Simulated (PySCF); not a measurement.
**PF3 (phosphorus trifluoride) at wB97X-V/STO-6G**

Aim: the vertical singlet–triplet gap of PF3 (phosphorus trifluoride) at wB97X-V/STO-6G, from 2 runs. 

Program for the calculation: PySCF 2.14.0.

22 further runs of the same task are left out: 12 that didn't finish, 10 set aside as unsound or not needed.

**What is known from experiment.**

These values describe the free PF₃ molecule in the gas phase, a pyramidal symmetric top, and all come from reference works. The rotational constant for the axes perpendicular to the symmetry axis (A = B) is 7819.9 MHz, compiled from rotational spectroscopy [5]. Another compilation gives 0.260847 cm⁻¹ [4], which on conversion agrees to about 0.1 MHz.

All four fundamentals appear in two compilations each. The symmetric stretch ν₁ (A₁) is put at 893.2 cm⁻¹ [2] and 892 cm⁻¹ [3], and the symmetric bend ν₂ (A₁) at 486.5 cm⁻¹ [2] and 487 cm⁻¹ [3]. The degenerate stretch ν₃ (E) is put at 858.4 cm⁻¹ [2] and 860 cm⁻¹ [1], and the degenerate bend ν₄ (E) at 345.6 cm⁻¹ [2] and 344 cm⁻¹ [1]. Within each pair the difference is below 2 cm⁻¹. Because these are observed fundamentals, harmonic wavenumbers calculated for the static molecule should lie higher, by roughly 10 cm⁻¹ for the stretches.

The dipole moment is given as 1.03 D [9] and 1.0 D [7]. For the geometry, one work gives a P–F length of 157 pm and an F–P–F angle of 97.7° [6]. Another gives a length of 1.56 Å, from gas electron diffraction or microwave work [8].

The first ionisation energy is 12.30 eV [13]. This matches the vertical energy usually reported for PF₃; the adiabatic energy is lower. The electron affinity is given as −1 eV [13], the negative sign meaning that the anion lies above the neutral molecule and a free electron.

The enthalpy of formation is less settled. The standard value for the gas is given as −958.4 kJ/mol [10], whereas other compilations have about −919 kJ/mol. A value of −944.8 kJ/mol, derived from the reaction of CaF₂ with PCl₃ [12], is 13.6 kJ/mol less negative than the first. An older value for the ideal gas, formed from the elements at 0 K, is −224.0 ± 0.9 kcal/mol [11]. Any comparison must use the same reference form of phosphorus, since red phosphorus lies below white by roughly 18 kJ/mol per mole of atoms.

Three geometric values are doubtful. A P–F length of 1.54 Å [7] is an old value and is short against the usual 1.57 Å. The accompanying F–P–F angle of 104° [7] is also old and is clearly too wide, the usual angle being about 97.8°. An angle of 96.9°, from gas electron diffraction or microwave work [8], is much closer but still slightly low, and later gas-phase work favours the larger angle.

Sources

[1] a printed reference work, on vibrational frequencies and rotational constants of small molecules
[2] a printed reference work, on vibrational frequencies of pyramidal inorganic molecules and ions
[3] a printed reference work, on rotational constants, vibrational frequencies and rotation barriers of molecules
[4] a printed reference work, on rotational constants and geometries of four-atomic molecules
[5] a printed reference work, on rotational energy levels of symmetric rotor molecules
[6] a printed reference work, on bonding and geometry of period 3 fluorides
[7] a printed reference work, on dipole moments and bond data of small molecules
[8] a printed reference work, on shapes of AB3 molecules and bond angles
[9] a printed reference work, on dielectric and dipole properties of inorganic substances
[10] a printed reference work, on standard thermodynamic properties of inorganic substances
[11] a printed reference work, on enthalpies of formation of small gas molecules
[12] a printed reference work, on thermochemistry and electrode potentials of phosphorus compounds
[13] a printed reference work, on absolute electronegativity and hardness of atoms and ligands

The runs below aren't set against these values.

**1. Starting point**

PF3: 4 atoms, total charge 0, spin state singlet. SMILES: `FP(F)F`. The shape is that of a PBE0-D4/def2-TZVP optimisation.

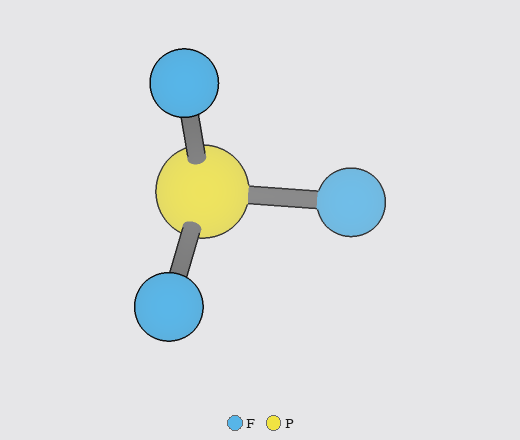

The structure, seen from a chosen angle (fluorine blue, phosphorus yellow).

**2. A single-point energy at wB97X-V/STO-6G**

calc.py

```python
from pyscf import gto, dft

system = gto.Mole()
system.atom = '''
F        0.834400      -0.663200       0.874500
P       -0.297500       0.314600       0.392300
F       -1.061900      -0.696500      -0.536900
F        0.525000       1.045200      -0.730000
'''
system.verbose = 4
system.basis = 'sto-6g'
system.max_memory = 1860
system.charge = 0
system.build()

calc0 = dft.RKS(system, xc='wb97x-v')
calc0.nlcgrids.level = 1
calc0.conv_tol = 1e-10
calc0.grids.level = 5
calc0.kernel()
if not calc0.converged:
    calc0 = calc0.newton().run(calc0.mo_coeff, calc0.mo_occ)

e_tot = calc0.e_tot
print(f'total energy: {e_tot:.8f} hartree')
```

Command:

```console
$ OMP_NUM_THREADS=1 python calc.py
```

Log:

```text
PySCF version 2.14.0

[INPUT] num. atoms = 4
[INPUT] num. electrons = 42
[INPUT] charge = 0
[INPUT] spin (= nelec alpha-beta = 2S) = 0
[INPUT] symmetry False subgroup None
[INPUT] Mole.unit = angstrom
[INPUT] Symbol           X                Y                Z      unit          X                Y                Z       unit  Magmom
[INPUT]  1 F      0.834400000000  -0.663200000000   0.874500000000 AA    1.576787478337  -1.253266365812   1.652565495932 Bohr   0.0
[INPUT]  2 P     -0.297500000000   0.314600000000   0.392300000000 AA   -0.562193522058   0.594507838788   0.741339558667 Bohr   0.0
[INPUT]  3 F     -1.061900000000  -0.696500000000  -0.536900000000 AA   -2.006700171676  -1.316194245760  -1.014593956279 Bohr   0.0
[INPUT]  4 F      0.525000000000   1.045200000000  -0.730000000000 AA    0.992106215397   1.975141745395  -1.379500070932 Bohr   0.0

nuclear repulsion = 190.762092590798
number of shells = 14
number of NR pGTOs = 144
number of NR cGTOs = 24
basis = sto-6g
ecp = {}

******** <class 'pyscf.dft.rks.RKS'> ********
method = RKS
initial guess = minao
damping factor = 0
level_shift factor = 0
DIIS = <class 'pyscf.scf.diis.CDIIS'>
diis_start_cycle = 1
diis_space = 8
diis_damp = 0
SCF conv_tol = 1e-10
SCF conv_tol_grad = None
SCF max_cycles = 50
direct_scf = True
direct_scf_tol = 1e-13
XC library pyscf.dft.libxc version 7.0.0
    S. Lehtola, C. Steigemann, M. J.T. Oliveira, and M. A.L. Marques.,  SoftwareX 7, 1–5 (2018)
XC functionals = wb97x-v
    N. Mardirossian and M. Head-Gordon.,  Phys. Chem. Chem. Phys. 16, 9904-9924 (2014)
radial grids:
    Treutler-Ahlrichs [JCP 102, 346 (1995); DOI:10.1063/1.469408] (M4) radial grids

becke partition: Becke, JCP 88, 2547 (1988); DOI:10.1063/1.454033
pruning grids: <function nwchem_prune>
grids dens level: 5
symmetrized grids: False
atomic radii adjust function: <function treutler_atomic_radii_adjust>
** Following is NLC and NLC Grids **
NLC functional = wb97x-v
radial grids:
    Treutler-Ahlrichs [JCP 102, 346 (1995); DOI:10.1063/1.469408] (M4) radial grids

becke partition: Becke, JCP 88, 2547 (1988); DOI:10.1063/1.454033
pruning grids: <function nwchem_prune>
grids dens level: 1
symmetrized grids: False
atomic radii adjust function: <function treutler_atomic_radii_adjust>
small_rho_cutoff = 0
Set gradient conv threshold to 1e-05
Initial guess from minao.
tot grids = 175224
tot grids = 22312
init E= -638.338249138287
  HOMO = -0.32406685199573  LUMO = 0.133860607771958  gap/eV = 12.46084
cycle= 1 E= -637.808523623404  delta_E= 0.53  |g|= 0.572  |ddm|= 2.68
  HOMO = -0.197826498603968  LUMO = 0.298103224413998  gap/eV = 13.49494
cycle= 2 E= -637.935850388979  delta_E= -0.127  |g|= 0.269  |ddm|= 1.41
  HOMO = -0.236253914484733  LUMO = 0.336774389058268  gap/eV = 15.59289
cycle= 3 E= -637.961153107225  delta_E= -0.0253  |g|= 0.0118  |ddm|= 0.38
  HOMO = -0.236607633075698  LUMO = 0.341740806976489  gap/eV = 15.73766
cycle= 4 E= -637.961271729149  delta_E= -0.000119  |g|= 0.00246  |ddm|= 0.0392
  HOMO = -0.236383275494311  LUMO = 0.341333124983811  gap/eV = 15.72046
cycle= 5 E= -637.961278586559  delta_E= -6.86e-06  |g|= 0.000454  |ddm|= 0.0105
  HOMO = -0.236469121441685  LUMO = 0.341342761060599  gap/eV = 15.72306
cycle= 6 E= -637.961278820912  delta_E= -2.34e-07  |g|= 3.23e-05  |ddm|= 0.00223
  HOMO = -0.236465347019445  LUMO = 0.341335006112797  gap/eV = 15.72275
cycle= 7 E= -637.961278821895  delta_E= -9.83e-10  |g|= 1e-05  |ddm|= 0.000118
  HOMO = -0.236465581585465  LUMO = 0.341337033131862  gap/eV = 15.72281
cycle= 8 E= -637.961278821951  delta_E= -5.55e-11  |g|= 2.63e-06  |ddm|= 2.54e-05
  HOMO = -0.236465807357205  LUMO = 0.341337381733493  gap/eV = 15.72283
Extra cycle  E= -637.961278821956  delta_E= -5.46e-12  |g|= 1.3e-06  |ddm|= 7.66e-06
converged SCF energy = -637.961278821956
total energy: -637.96127882 hartree
```

Wall time 27 s (1 thread of Arm Neoverse V1, shared host); peak memory 0.22 GiB.

**3. The triplet**

input.py

```python
from pyscf import gto, dft

molecule = gto.Mole()
molecule.atom = '''
F    0.834400  -0.663200   0.874500
P   -0.297500   0.314600   0.392300
F   -1.061900  -0.696500  -0.536900
F    0.525000   1.045200  -0.730000
'''
molecule.max_memory = 1860
molecule.spin = 2
molecule.verbose = 3
molecule.basis = 'sto-6g'
molecule.build()

mf = dft.UKS(molecule)
mf.xc = 'wb97x-v'
mf.nlcgrids.level = 1
mf.conv_tol = 1e-10
mf.grids.level = 5
mf.kernel()
if not mf.converged:
    mf = mf.newton().run(mf.mo_coeff, mf.mo_occ)

energy = mf.e_tot
print('Final energy', energy)
```

Command:

```console
$ OMP_NUM_THREADS=1 python input.py
```

Log:

```text
WARN: HOMO 0.133860607771956 >= LUMO -0.324066851995729

WARN: HOMO 0.0386629689782806 >= LUMO 0.0237439117873456

WARN: HOMO 0.0562447262922138 >= LUMO 0.0423437231663841

WARN: HOMO 0.0599263390399273 >= LUMO 0.0531890957364112

WARN: HOMO 0.0591644873203632 >= LUMO 0.054142099959023

WARN: HOMO 0.0589940626680834 >= LUMO 0.0533293724305626

WARN: HOMO 0.0588606976446158 >= LUMO 0.05353577961896

WARN: HOMO 0.058689755208394 >= LUMO 0.0536596670854322

WARN: HOMO 0.0586461530317627 >= LUMO 0.0535736245292986

WARN: HOMO 0.0586072634420969 >= LUMO 0.0535847689841372

WARN: HOMO 0.058602144083032 >= LUMO 0.0535937092074492

WARN: HOMO 0.0585983515650793 >= LUMO 0.0535964237479335

WARN: HOMO 0.0585901970423606 >= LUMO 0.0535986423977217

WARN: HOMO 0.0585497417186935 >= LUMO 0.0536048266617192

WARN: HOMO 0.0578962762595087 >= LUMO 0.0536644463461726

WARN: HOMO 0.0583204744131356 >= LUMO 0.0536326369275547

WARN: HOMO 0.0543395236266982 >= LUMO 0.0539038460081725

WARN: HOMO 0.0556211795508296 >= LUMO 0.0538278988881455

WARN: HOMO 0.0564048720230062 >= LUMO 0.0537895967528331

WARN: HOMO 0.0578587251988414 >= LUMO 0.0537173145809298

WARN: HOMO 0.0554851901806239 >= LUMO 0.0538448910537351

WARN: HOMO 0.0549211575167322 >= LUMO 0.0538709564254661

WARN: HOMO 0.0551260366937817 >= LUMO 0.0538569967426699

WARN: HOMO 0.0553093183354232 >= LUMO 0.0538471806551052

WARN: HOMO 0.0562718472978065 >= LUMO 0.0537971183634174

WARN: HOMO 0.0586768210039024 >= LUMO 0.0536760690835518

WARN: HOMO 0.0584698362454347 >= LUMO 0.0536860890592053

WARN: HOMO 0.058397123401662 >= LUMO 0.0536894566236371

WARN: HOMO 0.0583938375187285 >= LUMO 0.0536896298340848

WARN: HOMO 0.0583994212000292 >= LUMO 0.0536893490934252

WARN: HOMO 0.0583945538989539 >= LUMO 0.0536894671888347

WARN: HOMO 0.0583962373728482 >= LUMO 0.0536894991323728

WARN: HOMO 0.0583962730738671 >= LUMO 0.0536894892813546

converged SCF energy = -637.669049595449  <S^2> = 2.0043159  2S+1 = 3.0028759
Final energy -637.6690495954492
```

Wall time 97 s (1 thread of Arm Neoverse V1, shared host); peak memory 0.23 GiB.

**4. Results**

At wB97X-V/STO-6G:

```
                                        quantity          value
                           singlet: total energy  -637.96128 Eh
                          singlet: dipole moment         0.82 D
                            singlet: HOMO energy       -6.43 eV
                            singlet: LUMO energy        9.29 eV
                          singlet: HOMO–LUMO gap       15.72 eV
                           triplet: total energy  -637.66905 Eh
                          triplet: dipole moment         0.97 D
                                   triplet: ⟨S²⟩          2.004
vertical energy of the triplet above the singlet       7.952 eV
```

At this shape the triplet lies 7.95 eV (183 kcal/mol) above the singlet. In a minimal basis such a difference can be off by several eV, whatever the method. Mulliken charges (singlet) run from -0.26 on F1 to +0.78 on P2; they depend strongly on the basis.
